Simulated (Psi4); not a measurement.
# HNO2 (nitrous acid): wB97M-V/def2-TZVP

What is the vertical ionisation energy of HNO2 (nitrous acid) at wB97M-V/def2-TZVP? 

The calculation is run with Psi4 1.11.

2 further runs of the same task are left out: 2 set aside as unsound or not needed.

**What is known from experiment.**

Nitrous acid has planar trans and cis conformers, which need separate calculations. For the ideal gas at 0 K, a reference work gives formation enthalpies from the elements of $-17.37 \pm 0.32$ kcal/mol (trans) and $-16.85 \pm 0.32$ kcal/mol (cis) [1]. Another compilation gives $-78.66$ and $-76.57$ kJ/mol, respectively, for the gas [2]; these fit room temperature rather than 0 K, since the thermal shift makes the formation enthalpy more negative by roughly 6 kJ/mol. Both place trans lower, by $0.52$ kcal/mol [1] and $2.09$ kJ/mol [2]. Zero-point energy makes the 0 K formation enthalpies less negative than static reaction energies, by roughly 5 kcal/mol. The total dipole moment of the gas-phase cis conformer is compiled as $1.423$ D [4].

Infrared spectra were taken at 11 K in solid argon, on material sublimed from electron-irradiated ice and redeposited with the argon; both conformers were identified by comparison with literature band positions [3]. The trans lines include the O–H stretch at $3568.4$ cm$^{-1}$, the N=O stretch at $1688.1$ cm$^{-1}$ and, as the lower member of a close pair, the N–O–H bend at $1263.8$ cm$^{-1}$ [3]. For cis, the N=O stretch lies at $1632.8$ cm$^{-1}$ and the N–O stretch at $850.2$ cm$^{-1}$ [3]. These are anharmonic fundamentals of a molecule held in a matrix. A harmonic calculation should place the O–H stretch higher, by roughly 200 cm$^{-1}$, mostly through anharmonicity, with a smaller contribution from the lowering of this mode by argon.

Sources

[1] a printed reference work, on enthalpies of formation of small gas molecules
[2] a printed reference work, on thermochemical data and chemical exergy of inorganic compounds
[3] "VIZSLA -- Versatile Ice Zigzag Sublimation Setup for Laboratory Astrochemistry" (2021, arXiv:2107.00445)
[4] a printed reference work, on electric dipole moments of small molecules

The runs below aren't set against these values.

## (1) Starting point

HNO2 has 4 atoms, charge 0, and is taken as a singlet. As SMILES, `O=NO`. The coordinates come from a PBE0-D4/def2-TZVP relaxation.

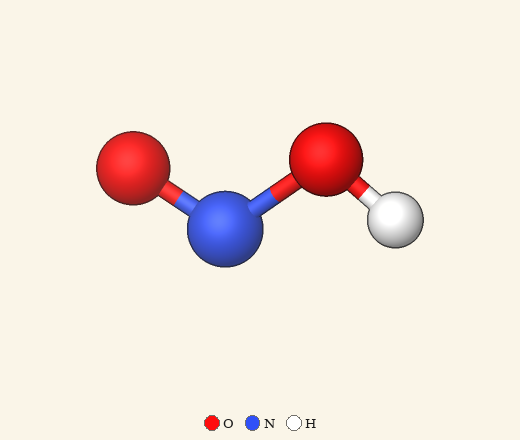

The structure, seen from a chosen angle (oxygen red, nitrogen blue, hydrogen white).

## (2) The energy at wB97M-V/def2-TZVP

File job.dat:

```
memory 2.2 GB

molecule molecule1 {
  0 1
  O
  N 1 R2
  O 2 R3 1 A3
  H 3 R4 2 A4 1 D4

  R2 = 1.161832
  R3 = 1.397344
  A3 = 111.21317
  R4 = 0.966964
  A4 = 102.94714
  D4 = -179.99954
  symmetry c1
  no_reorient
  no_com
}

set {
  basis                def2-TZVP
  reference            rks
  puream               true
  e_convergence        1e-09
  d_convergence        1e-08
  scf_type             pk
  dft_radial_points    99
  dft_spherical_points 590
}

energy_value = energy("wb97m-v")
```

Command:

```
$ psi4 -i job.dat -o job.out -n 1
```

job.out:

```text
[...]
  Running in c1 symmetry.
[...]
  Nuclear repulsion =   70.553842733115431
[...]
  Multiplicity = 1
[...]
  Nalpha       = 12
  Nbeta        = 12
[...]
    Number of basis functions: 99
[...]
   @RKS iter   1:  -205.63546936348675   -4.60856e-01   5.58966e-03 DIIS/ADIIS
[...]
   @RKS iter  12:  -205.74099414818630   -3.49587e-12   3.14093e-09 DIIS
[...]
    Orbital Energies [Eh]
    ---------------------
    Doubly Occupied:
       1A    -19.414792     2A    -19.404777     3A    -14.696762
       4A     -1.374131     5A     -1.198859     6A     -0.812967
       7A     -0.691585     8A     -0.631269     9A     -0.629740
      10A     -0.532436    11A     -0.463374    12A     -0.388204
[...]
  @RKS Final Energy:  -205.74099414818630
   => Energetics <=
    Nuclear Repulsion Energy =             70.5538427331154310
    One-Electron Energy =                -421.0421965717799253
    Two-Electron Energy =                 162.3097208903539581
    DFT Exchange-Correlation Energy =     -17.6612671416923916
    Empirical Dispersion Energy =           0.0000000000000000
    VV10 Nonlocal Energy =                  0.0989059418166149
    Total Energy =                       -205.7409941481863029
[...]
 Multipole Moments:
 ------------------------------------------------------------------------------------
     Multipole            Electronic (a.u.)      Nuclear  (a.u.)        Total (a.u.)
 ------------------------------------------------------------------------------------
 L = 1.  Multiply by 2.5417464519 to convert [e a0] to [Debye]
 Dipole X            :          0.0000019           -0.0000069           -0.0000050
 Dipole Y            :          0.6137934           -0.6550151           -0.0412217
 Dipole Z            :         -0.6857709            1.5491681            0.8633972
 Magnitude           :                                                    0.8643807
[...]
```

Wall time 74 s (1 thread of Intel Xeon Platinum 8259CL at 2.50GHz (Skylake/Cascade Lake), shared host); peak memory 1.2 GiB.

## (3) The doublet cation, same level

File hno2.json:

```json
{
 "schema_name": "qcschema_input",
 "schema_version": 1,
 "molecule": {
  "schema_name": "qcschema_molecule",
  "schema_version": 2,
  "symbols": ["O", "N", "O", "H"],
  "geometry": [0.78168521, 0.08925176, 2.71602777, 0.60499582, -0.79255114, 0.71312595, -0.68530918, 0.82138836, -0.93097358, -0.70135295, -0.11808899, -2.49818014],
  "molecular_charge": 1,
  "molecular_multiplicity": 2,
  "fix_symmetry": "c1"
 },
 "driver": "energy",
 "model": {
  "method": "wb97m-v",
  "basis": "def2-TZVP"
 },
 "keywords": {
  "reference": "uks",
  "puream": true,
  "e_convergence": 1e-09,
  "d_convergence": 1e-08,
  "scf_type": "pk",
  "dft_radial_points": 99,
  "dft_spherical_points": 590,
  "maxiter": 100
 }
}
```

Command:

```
$ psi4 --qcschema hno2.json -n 1 --memory 2200MB
```

stdout:

```text
[...]
  Running in c1 symmetry.
[...]
  Nuclear repulsion =   70.553867082187708
[...]
  Multiplicity = 2
[...]
  Nalpha       = 12
  Nbeta        = 11
[...]
    Number of basis functions: 99
[...]
   @UKS iter   1:  -205.19749557012670   -2.28801e-02   5.66133e-03 ADIIS/DIIS
[...]
   @UKS iter  18:  -205.33007844885512   -3.60956e-12   4.53378e-09 DIIS
[...]
   @S^2 Observed:                7.582431998E-01
[...]
    Orbital Energies [Eh]
    ---------------------
    Alpha Occupied:
       1A    -19.844054     2A    -19.772984     3A    -15.085987
       4A     -1.757632     5A     -1.554876     6A     -1.174042
       7A     -1.061289     8A     -0.998341     9A     -0.990772
      10A     -0.891550    11A     -0.805031    12A     -0.778041
    Alpha Virtual:
      13A     -0.341134    14A     -0.148621    15A     -0.112708
      16A      0.011359    17A      0.096017    18A      0.124469
      19A      0.132520    20A      0.184282    21A      0.225053
      22A      0.243974    23A      0.271459    24A      0.279341
      25A      0.298242    26A      0.336534    27A      0.394061
[...]
  @UKS Final Energy:  -205.33007844885512
   => Energetics <=
    Nuclear Repulsion Energy =             70.5538670821877076
    One-Electron Energy =                -412.4200194864639570
    Two-Electron Energy =                 153.8681980049164508
    DFT Exchange-Correlation Energy =     -17.4280660322367353
    Empirical Dispersion Energy =           0.0000000000000000
    VV10 Nonlocal Energy =                  0.0959419827414128
    Total Energy =                       -205.3300784488551187
[...]
 Multipole Moments:
 ------------------------------------------------------------------------------------
     Multipole            Electronic (a.u.)      Nuclear  (a.u.)        Total (a.u.)
 ------------------------------------------------------------------------------------
 L = 1.  Multiply by 2.5417464519 to convert [e a0] to [Debye]
 Dipole X            :          0.4236476           -0.4475488           -0.0239012
 Dipole Y            :         -0.3592242           -0.0906441           -0.4498683
 Dipole Z            :          0.8149507           -1.6187798           -0.8038291
 Magnitude           :                                                    0.9214629
[...]
```

The result, in JSON:

```text
{
 "driver": "energy",
 "model": {
  "method": "wb97m-v",
  "basis": "def2-TZVP"
 },
 "success": true,
 "return_result": -205.33007844885512,
 "properties": {
  "calcinfo_nbasis": 99,
  "calcinfo_nmo": 99,
  "calcinfo_nalpha": 12,
  "calcinfo_nbeta": 11,
  "calcinfo_natom": 4,
  "nuclear_repulsion_energy": 70.55386708218771,
  "return_energy": -205.33007844885512,
  "scf_one_electron_energy": -412.42001948646396,
  "scf_two_electron_energy": 153.86819800491645,
  "scf_vv10_energy": 0.09594198274141276,
  "scf_xc_energy": -17.428066032236735,
  "scf_dipole_moment": [-0.023901154267477243, -0.449868311219967, -0.8038290891706161],
  "scf_total_energy": -205.33007844885512,
  "scf_iterations": 18
 }
}
```

Wall time 2.1 min (1 thread of Intel Xeon Platinum 8259CL at 2.50GHz (Skylake/Cascade Lake), shared host); peak memory 1.2 GiB.

## (4) Summary of results

Level: wB97M-V/def2-TZVP.

```
                                          quantity          value
                        singlet HNO2: total energy  -205.74099 Eh
                       singlet HNO2: dipole moment         2.20 D
                         singlet HNO2: HOMO energy      -10.56 eV
                         singlet HNO2: LUMO energy        0.46 eV
                       singlet HNO2: HOMO–LUMO gap       11.02 eV
                      doublet cation: total energy  -205.33008 Eh
doublet cation: HOMO energy (highest over α and β)      -21.17 eV
 doublet cation: LUMO energy (lowest over α and β)      -11.83 eV
                              doublet cation: ⟨S²⟩          0.758
vertical ionisation energy (to the doublet cation)      11.182 eV
```

In words: Removing an electron at fixed nuclei costs 11.18 eV (258 kcal/mol). −ε(HOMO) before ionisation, 10.56 eV, is 0.62 eV below this ionisation energy.
